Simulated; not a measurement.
# LiH: elastic constants, part 2 of 2

Aim: for LiH, relax to small forces and stress and compute the elastic constants.

DFT PBE, scalar-relativistic, plane waves, PAW.

### Step 3. Strained cells: the elastic tensor

input.yaml

```yaml
crystal:
  lattice:
    - [0.0, 2.0033988188, 2.0033988188]
    - [2.0033988188, 0.0, 2.0033988188]
    - [2.0033988188, 2.0033988188, 0.0]
  atoms:
    - { symbol: Li, position: [0.0, 0.0, 0.0] }
    - { symbol: H, position: [0.5, 0.5, 0.5] }
basis:
  ecutwfc: 420
kpoints:
  mp_grid: { grid: [10, 10, 10] }
hamiltonian:
  xc: pbe
scf:
  occupations: { method: fixed }
output:
  forces: true
  stress: true
  eigenvalues: true
elastic:
  mode: relaxed_ion
  stencil: two_point
```

Launch:

```console
> dft run input.yaml --threads 1 --pin off --max-ram 2560MiB --backend cpu --events-out ev --progress --plain --runs-dir out
```

Log:

```text
Warning: RAYON_NUM_THREADS=1 ignored (pool sized by the plan → 1); use --threads N
Engine: dft, x86_64-unknown-linux-gnu
Pseudopotentials: kind: paw
Pseudopotential: Li, paw, valence charge 3, recommended cutoff 420 eV (normal), Li.paw
Pseudopotential: H, paw, valence charge 1, recommended cutoff 420 eV (normal), H.paw
Functional definition: PBE
  parameter kappa = 0.804
  parameter beta = 0.06672455060314922
  exchange = pbe_x(kappa = kappa, mu = beta*pi^2/3)
  correlation = pbe_c(beta = beta)
Crystal: 2 atoms, lattice volume = 16.082 Å³
Basis set: ecut = 420 eV, 331 PW (Γ), exchange–correlation on 40×40×40 points (8 copies of the dense FFT grid, shifted against one another)
Bands: 6, of which v1, the nominal top of the filled ones, is band 2 counted from 1 (1 counted from 0)
Symmetry: 48 space group operations
Space group: Fm-3m (ITA 225), of the structure as read, at distance tolerance 2.5e-5 Å
k-points: 47 of 1000
Non-local potential: Li, projectors of the file, l = 0: 3, l = 1: 2, l = 2: 1
Non-local potential: H, projectors of the file, l = 0: 2, l = 1: 1
PAW form: soft (Blöchl's): semilocal exchange-correlation on the pseudo side does not see the compensation charge
PAW one-centre angular grid: Li, 110 points (default); XC on 64 Gauss nodes
PAW one-centre angular grid: H, 110 points (default); XC on 64 Gauss nodes
Initial density: superposition of atomic densities (neutral atoms: chi_scale 0, normalization atom), corrected by the library's trained network
Initial wavefunctions: pseudopotential atomic-orbital guess
Functional: x = pbe(κ = 0.804, μ = 0.2195149727645171), c = pbe(β = 0.06672455060314922)
SCF iter   1: F=—  HF=-221.391680 eV  |F-HF|=—  |Δ(HF+E_count)|=         —  Δρ=9.51e-4  dr2=6.75e-5  ethr=1.77e-3  ⟨swp⟩=3.6  Hψ=1970  notcnv=0  defer=77
preconditioner: auto → none  [insulator: Δε(μ)=2.971 eV  Ē_g=14.138 eV  n_scr=0 (ndim 8)  ℏωp=13.1 eV  f_vac=0.000  ε∞_Penn≈1.9]
SCF iter   2: F=—  HF=-221.391709 eV  |F-HF|=—  |Δ(HF+E_count)|=   2.88e-5  Δρ=4.10e-4  dr2=1.13e-5  ethr=1.69e-6  ⟨swp⟩=2.0  Hψ=750  notcnv=0  defer=87
SCF iter   3: F=—  HF=-221.391733 eV  |F-HF|=—  |Δ(HF+E_count)|=   2.35e-5  Δρ=5.99e-5  dr2=3.69e-7  ethr=2.83e-7  ⟨swp⟩=2.0  Hψ=409  notcnv=0  defer=67
SCF iter   4: F=—  HF=-221.391733 eV  |F-HF|=—  |Δ(HF+E_count)|=   3.08e-7  Δρ=5.27e-6  dr2=2.34e-9  ethr=9.21e-9  ⟨swp⟩=2.0  Hψ=329  notcnv=0
SCF iter   5: F=—  HF=-221.391733 eV  |F-HF|=—  |Δ(HF+E_count)|=   1.62e-9  Δρ=1.04e-6  dr2=5.88e-11  ethr=5.85e-11  ⟨swp⟩=2.2  Hψ=353  notcnv=0
SCF iter   6: F=—  HF=-221.391733 eV  |F-HF|=—  |Δ(HF+E_count)|=  1.17e-10  Δρ=8.95e-8  dr2=1.32e-12  ethr=1.47e-12  ⟨swp⟩=2.0  Hψ=376  notcnv=0
SCF iter   7: F=-221.391733 eV  HF=-221.391733 eV  |F-HF|=8.53e-14  |Δ(HF+E_count)|=  4.83e-13  Δρ=2.86e-9  dr2=7.12e-16  ethr=1.00e-12  ⟨swp⟩=4.9  Hψ=1226  notcnv=0
SCF 1 converged in 7 iterations: F = -221.391733 eV  dr2 = 7.12e-16
Crystal: 2 atoms, lattice volume = 16.050 Å³
Symmetry: 16 space group operations
k-points: 102 of 1000
Initial density: handed on by an earlier stage of this run
Initial wavefunctions: those handed on with the density
iter 1 solved again at ethr=8.32e-8 eV; its pass at ethr=3.10e-3 eV (dr2=3.33e-6 eV) is discarded
SCF iter   1: F=—  HF=-221.391738 eV  |F-HF|=—  |Δ(HF+E_count)|=         —  Δρ=1.56e-4  dr2=3.44e-6  ethr=8.32e-8  ⟨swp⟩=2.4  Hψ=5333  notcnv=0  defer=102
preconditioner: auto → none  [insulator: Δε(μ)=2.965 eV  Ē_g=14.162 eV  n_scr=0 (ndim 8)  ℏωp=13.1 eV  f_vac=0.000  ε∞_Penn≈1.9]
SCF iter   2: F=—  HF=-221.391728 eV  |F-HF|=—  |Δ(HF+E_count)|=   1.03e-5  Δρ=5.91e-5  dr2=5.04e-7  ethr=8.32e-8  ⟨swp⟩=1.0  Hψ=616  notcnv=0
SCF iter   3: F=—  HF=-221.391727 eV  |F-HF|=—  |Δ(HF+E_count)|=   4.59e-7  Δρ=8.59e-6  dr2=9.25e-9  ethr=1.26e-8  ⟨swp⟩=1.1  Hψ=626  notcnv=0
SCF iter   4: F=—  HF=-221.391727 eV  |F-HF|=—  |Δ(HF+E_count)|=   2.40e-9  Δρ=4.14e-7  dr2=2.09e-11  ethr=2.31e-10  ⟨swp⟩=1.1  Hψ=625  notcnv=0
SCF iter   5: F=—  HF=-221.391727 eV  |F-HF|=—  |Δ(HF+E_count)|=  2.20e-11  Δρ=4.98e-8  dr2=2.88e-13  ethr=5.22e-13 (applied; sched 1.00e-12)  ⟨swp⟩=2.3  Hψ=760  notcnv=0
SCF iter   6: F=-221.391727 eV  HF=-221.391727 eV  |F-HF|=0.00e0  |Δ(HF+E_count)|=  2.84e-13  Δρ=6.06e-9  dr2=3.87e-15  ethr=1.00e-12  ⟨swp⟩=3.3  Hψ=1353  notcnv=0
SCF 2 converged in 6 iterations: F = -221.391727 eV  dr2 = 3.87e-15
Crystal: 2 atoms, lattice volume = 16.114 Å³
iter 1 solved again at ethr=4.04e-10 eV; its pass at ethr=3.10e-3 eV (dr2=1.61e-8 eV) is discarded
SCF iter   1: F=—  HF=-221.391729 eV  |F-HF|=—  |Δ(HF+E_count)|=         —  Δρ=6.69e-5  dr2=1.64e-8  ethr=4.04e-10  ⟨swp⟩=1.5  Hψ=5252  notcnv=0  defer=102
preconditioner: auto → none  [insulator: Δε(μ)=2.963 eV  Ē_g=14.127 eV  n_scr=0 (ndim 8)  ℏωp=13.1 eV  f_vac=0.000  ε∞_Penn≈1.9]
SCF iter   2: F=—  HF=-221.391726 eV  |F-HF|=—  |Δ(HF+E_count)|=   3.23e-6  Δρ=3.34e-5  dr2=3.79e-9  ethr=4.04e-10  ⟨swp⟩=2.0  Hψ=816  notcnv=0  defer=102
SCF iter   3: F=—  HF=-221.391728 eV  |F-HF|=—  |Δ(HF+E_count)|=   2.29e-6  Δρ=2.24e-6  dr2=1.35e-10  ethr=9.47e-11  ⟨swp⟩=3.0  Hψ=816  notcnv=0  defer=102
SCF iter   4: F=—  HF=-221.391728 eV  |F-HF|=—  |Δ(HF+E_count)|=   8.15e-9  Δρ=3.54e-7  dr2=1.42e-11  ethr=3.38e-12  ⟨swp⟩=1.9  Hψ=701  notcnv=0  defer=102
SCF iter   5: F=—  HF=-221.391728 eV  |F-HF|=—  |Δ(HF+E_count)|=  1.30e-11  Δρ=9.37e-8  dr2=1.10e-12  ethr=3.55e-13 (applied; sched 1.00e-12)  ⟨swp⟩=2.1  Hψ=727  notcnv=0  defer=102
SCF iter   6: F=-221.391728 eV  HF=-221.391728 eV  |F-HF|=5.68e-14  |Δ(HF+E_count)|=  5.68e-14  Δρ=2.71e-8  dr2=8.92e-14  ethr=1.00e-12  ⟨swp⟩=3.6  Hψ=1387  notcnv=0
SCF 3 converged in 6 iterations: F = -221.391728 eV  dr2 = 8.92e-14
Symmetry: 8 space group operations
k-points: 171 of 1000
iter 1 solved again at ethr=2.46e-9 eV; its pass at ethr=3.10e-3 eV (dr2=9.85e-8 eV) is discarded
SCF iter   1: F=—  HF=-221.391745 eV  |F-HF|=—  |Δ(HF+E_count)|=         —  Δρ=2.98e-5  dr2=1.06e-7  ethr=2.46e-9  ⟨swp⟩=2.0  Hψ=9044  notcnv=0  defer=172
preconditioner: auto → none  [insulator: Δε(μ)=2.984 eV  Ē_g=14.144 eV  n_scr=0 (ndim 8)  ℏωp=13.1 eV  f_vac=0.000  ε∞_Penn≈1.9]
SCF iter   2: F=—  HF=-221.391735 eV  |F-HF|=—  |Δ(HF+E_count)|=   1.02e-5  Δρ=1.53e-5  dr2=2.86e-8  ethr=2.46e-9  ⟨swp⟩=2.0  Hψ=1237  notcnv=0  defer=172
SCF iter   3: F=—  HF=-221.391735 eV  |F-HF|=—  |Δ(HF+E_count)|=   1.44e-8  Δρ=1.39e-6  dr2=2.38e-10  ethr=7.15e-10  ⟨swp⟩=1.0  Hψ=1033  notcnv=0  defer=172
SCF iter   4: F=—  HF=-221.391735 eV  |F-HF|=—  |Δ(HF+E_count)|=  4.00e-11  Δρ=4.11e-7  dr2=1.92e-11  ethr=5.94e-12  ⟨swp⟩=1.7  Hψ=1153  notcnv=0  defer=172
SCF iter   5: F=-221.391735 eV  HF=-221.391735 eV  |F-HF|=3.13e-13  |Δ(HF+E_count)|=  6.68e-12  Δρ=3.03e-8  dr2=5.06e-14  ethr=1.00e-12  ⟨swp⟩=2.5  Hψ=3251  notcnv=0
SCF 4 converged in 5 iterations: F = -221.391735 eV  dr2 = 5.06e-14
iter 1 solved again at ethr=2.20e-11 eV; its pass at ethr=3.10e-3 eV (dr2=8.80e-10 eV) is discarded
SCF iter   1: F=—  HF=-221.391745 eV  |F-HF|=—  |Δ(HF+E_count)|=         —  Δρ=6.13e-6  dr2=9.37e-10  ethr=2.20e-11  ⟨swp⟩=1.5  Hψ=8828  notcnv=0  defer=171
SCF iter   2: F=—  HF=-221.391735 eV  |F-HF|=—  |Δ(HF+E_count)|=   1.02e-5  Δρ=2.64e-6  dr2=1.50e-10  ethr=2.20e-11  ⟨swp⟩=2.0  Hψ=1368  notcnv=0  defer=172
SCF iter   3: F=—  HF=-221.391735 eV  |F-HF|=—  |Δ(HF+E_count)|=   1.09e-9  Δρ=1.38e-6  dr2=3.45e-11  ethr=3.76e-12  ⟨swp⟩=2.0  Hψ=1197  notcnv=0  defer=172
SCF iter   4: F=—  HF=-221.391735 eV  |F-HF|=—  |Δ(HF+E_count)|=  4.16e-10  Δρ=7.16e-8  dr2=6.16e-13  ethr=8.61e-13 (applied; sched 1.00e-12)  ⟨swp⟩=2.0  Hψ=1197  notcnv=0  defer=172
SCF iter   5: F=-221.391735 eV  HF=-221.391735 eV  |F-HF|=0.00e0  |Δ(HF+E_count)|=  2.84e-14  Δρ=2.30e-8  dr2=5.97e-14  ethr=1.00e-12  ⟨swp⟩=3.0  Hψ=2228  notcnv=0
SCF 5 converged in 5 iterations: F = -221.391735 eV  dr2 = 5.97e-14
SCF converged after 7 iterations
Free energy (F): -221.391733 eV
Harris-Foulkes:  -221.391733 eV  (|F-HF|=8.53e-14)
Internal energy: -221.391733 eV  (E = F + TS)
E sigma→0 (E₀):  -221.391733 eV
Fermi energy:    0.742901 eV
--- Per-component energies (eV) ---
  E_band       = -90.158407
  E_kinetic    = 36.001139
  E_local      = -124.553614  (includes V_loc(G=0)·N_el)
  E_nonlocal   = -31.729305
  E_hartree    = 34.807209
  E_xc         = -20.230644
  E_vxc        = -26.118226  (∫ρ·V_xc dr)
  E_paw        = -21.551013  (= ΣΔE_a)
  E_vpaw       = -13.371653  (= ΣTr[D̂ρ^β])
  E_aug_tail   = -0.001166  (compensation charges beyond the density's cutoff)
  E_ewald      = -94.134338
  E_smearing   = -0.000000  (= −TS)
  E_closure    = 0.000000  (closes the sum)
  Σ components = -221.391733   (vs F -221.391733, Δ=0.00e0)
--- Forces (eV/Å), atoms counted from 1 ---
  atom   1  Li    -0.00000000    -0.00000000     0.00000000
  atom   2  H      0.00000000    -0.00000000     0.00000000
  max |Σ_I F_I| component: 6.04e-31 eV/Å
--- Stress (GPa, compression-positive) ---
        0.006804      -0.000000       0.000000
       -0.000000       0.006804      -0.000000
        0.000000      -0.000000       0.006804
  P = ⅓ Tr σ = 0.0068 GPa (0.068 kbar)
--- Band table (eV; the first three rows and the last of 47) ---
  k-point 0: bands = ["-43.5245", "-4.7028", "16.8487", "18.6377", "18.6377", "18.6377"]
  k-point 1: bands = ["-43.5200", "-4.5256", "15.3706", "17.6494", "18.2498", "18.2498"]
  k-point 2: bands = ["-43.5084", "-4.0073", "12.1106", "16.3811", "17.6238", "17.6238"]
  k-point 46: bands = ["-43.4635", "0.5344", "5.1950", "7.0118", "12.4414", "18.3478"]
--- Elastic constants: 2 strain directions × 2 members + reference (group order 48) ---
  dense FFT box of the reference and of every strained cell: 20×20×20
  strains applied: 11, 23; error gains: componentwise 1.00 (the most a stress slope's error grows in a printed constant), spectral 1.73 (1 for all six strains in a standard setting)
  C = ∂σ_k/∂η_j (tension-positive GPa; Voigt order 11 22 33 23 13 12):
        83.214     12.990     12.990      0.000      0.000      0.000
        12.990     83.214     12.990     -0.000      0.000     -0.000
        12.990     12.990     83.214     -0.000     -0.000      0.000
        -0.000      0.000      0.000     48.731      0.000     -0.000
        -0.000      0.000      0.000     -0.000     48.731     -0.000
         0.000     -0.000      0.000     -0.000      0.000     48.731
  reference stress σ⁰ (GPa):     -0.007     -0.007     -0.007      0.000     -0.000      0.000
  C* (energy form; C + prestress term) asymmetry max|C*_kj − C*_jk| = 5.329e-15 GPa — a small one proves nothing (zero by symmetry where the batch's group is 432, −43m or m−3m); a large one is finite-difference/SCF noise where every solve meets its electron count
  moduli (Voigt/Reuss/Hill, GPa): K = 36.40/36.40/36.40   G = 43.28/42.19/42.73   E = 92.14   ν = 0.078
  mechanically stable: yes (min eigenvalue of sym C = 48.73 GPa)
  strain η (Voigt 11):  stress-route row diagonal C_11 = 83.21 GPa, energy-path curvature d²(F+E_count+ΔE)/dδ²/Ω₀ = 83.28 GPa
         δ    σ_11 (GPa)             F (eV)   n_scf  n_hpsi   n_pw
    -2.000e-3      -0.1747        -221.3917271       6   10383    331   relax 0 steps, max|allowed force component| 2.96e-31 eV/Å
     2.000e-3       0.1581        -221.3917281       6   10791    332   relax 0 steps, max|allowed force component| 1.22e-30 eV/Å
  strain η (Voigt 23):  stress-route row diagonal C_44 = 48.73 GPa, energy-path curvature d²(F+E_count+ΔE)/dδ²/Ω₀ = 48.88 GPa
         δ    σ_23 (GPa)             F (eV)   n_scf  n_hpsi   n_pw
    -2.000e-3      -0.0975        -221.3917348       5   17502    332   relax 0 steps, max|allowed force component| 1.26e-30 eV/Å
     2.000e-3       0.0975        -221.3917348       5   16602    332   relax 0 steps, max|allowed force component| 1.48e-30 eV/Å
```

Wall time 3.2 s (1 thread of Intel Xeon 6975P-C (Granite Rapids), shared host); peak memory 0.36 GiB.

What follows for a polycrystal (Hill averages; density 0.821 g/cm³):

| quantity | value |
| --- | --- |
| bulk modulus B | 36.4 GPa |
| shear modulus G | 42.7 GPa |
| B/G | 0.85 |
| universal anisotropy index | 0.13 |
| sound speeds v_l, v_t | 10667, 7216 m/s |
| Debye temperature Θ | 1170 K |

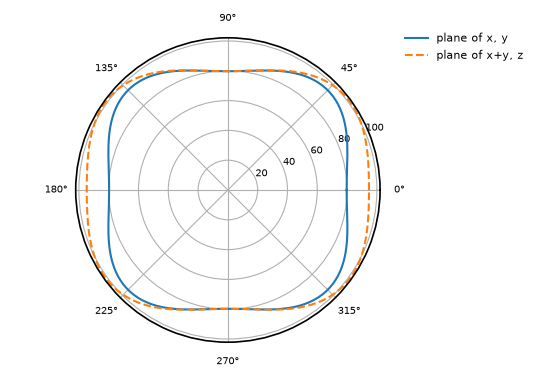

Young's modulus (GPa, as the radius) by direction in planes through the Cartesian axes; the angle runs from the first direction named to the second, and planes that repeat another are left out.

### Step 4. Results

What follows sums up all 2 parts.

| quantity | value |
| --- | --- |
| C11, C12, C44 (relaxed-ion) | 83, 13, 49 GPa |
| B, G, E (Hill) (relaxed-ion) | 36, 43, 92 GPa |
| Poisson ratio (relaxed-ion) | 0.08 |
| Debye temperature | 1170 K |

What this shows: It is stable against strain: the least eigenvalue of C is 49 GPa. B/G = 0.85 lies under 1.75, which by Pugh's rule of thumb suggests brittle behaviour; Young's modulus ranges from about 80 to 101 GPa with direction. Measured lattice constant a of LiH: 4.083 Å (a printed reference work, textbook). This calculation gives 4.007 Å (-1.9 %). That is the cell relaxed with PBE. The calculation is for a static lattice.
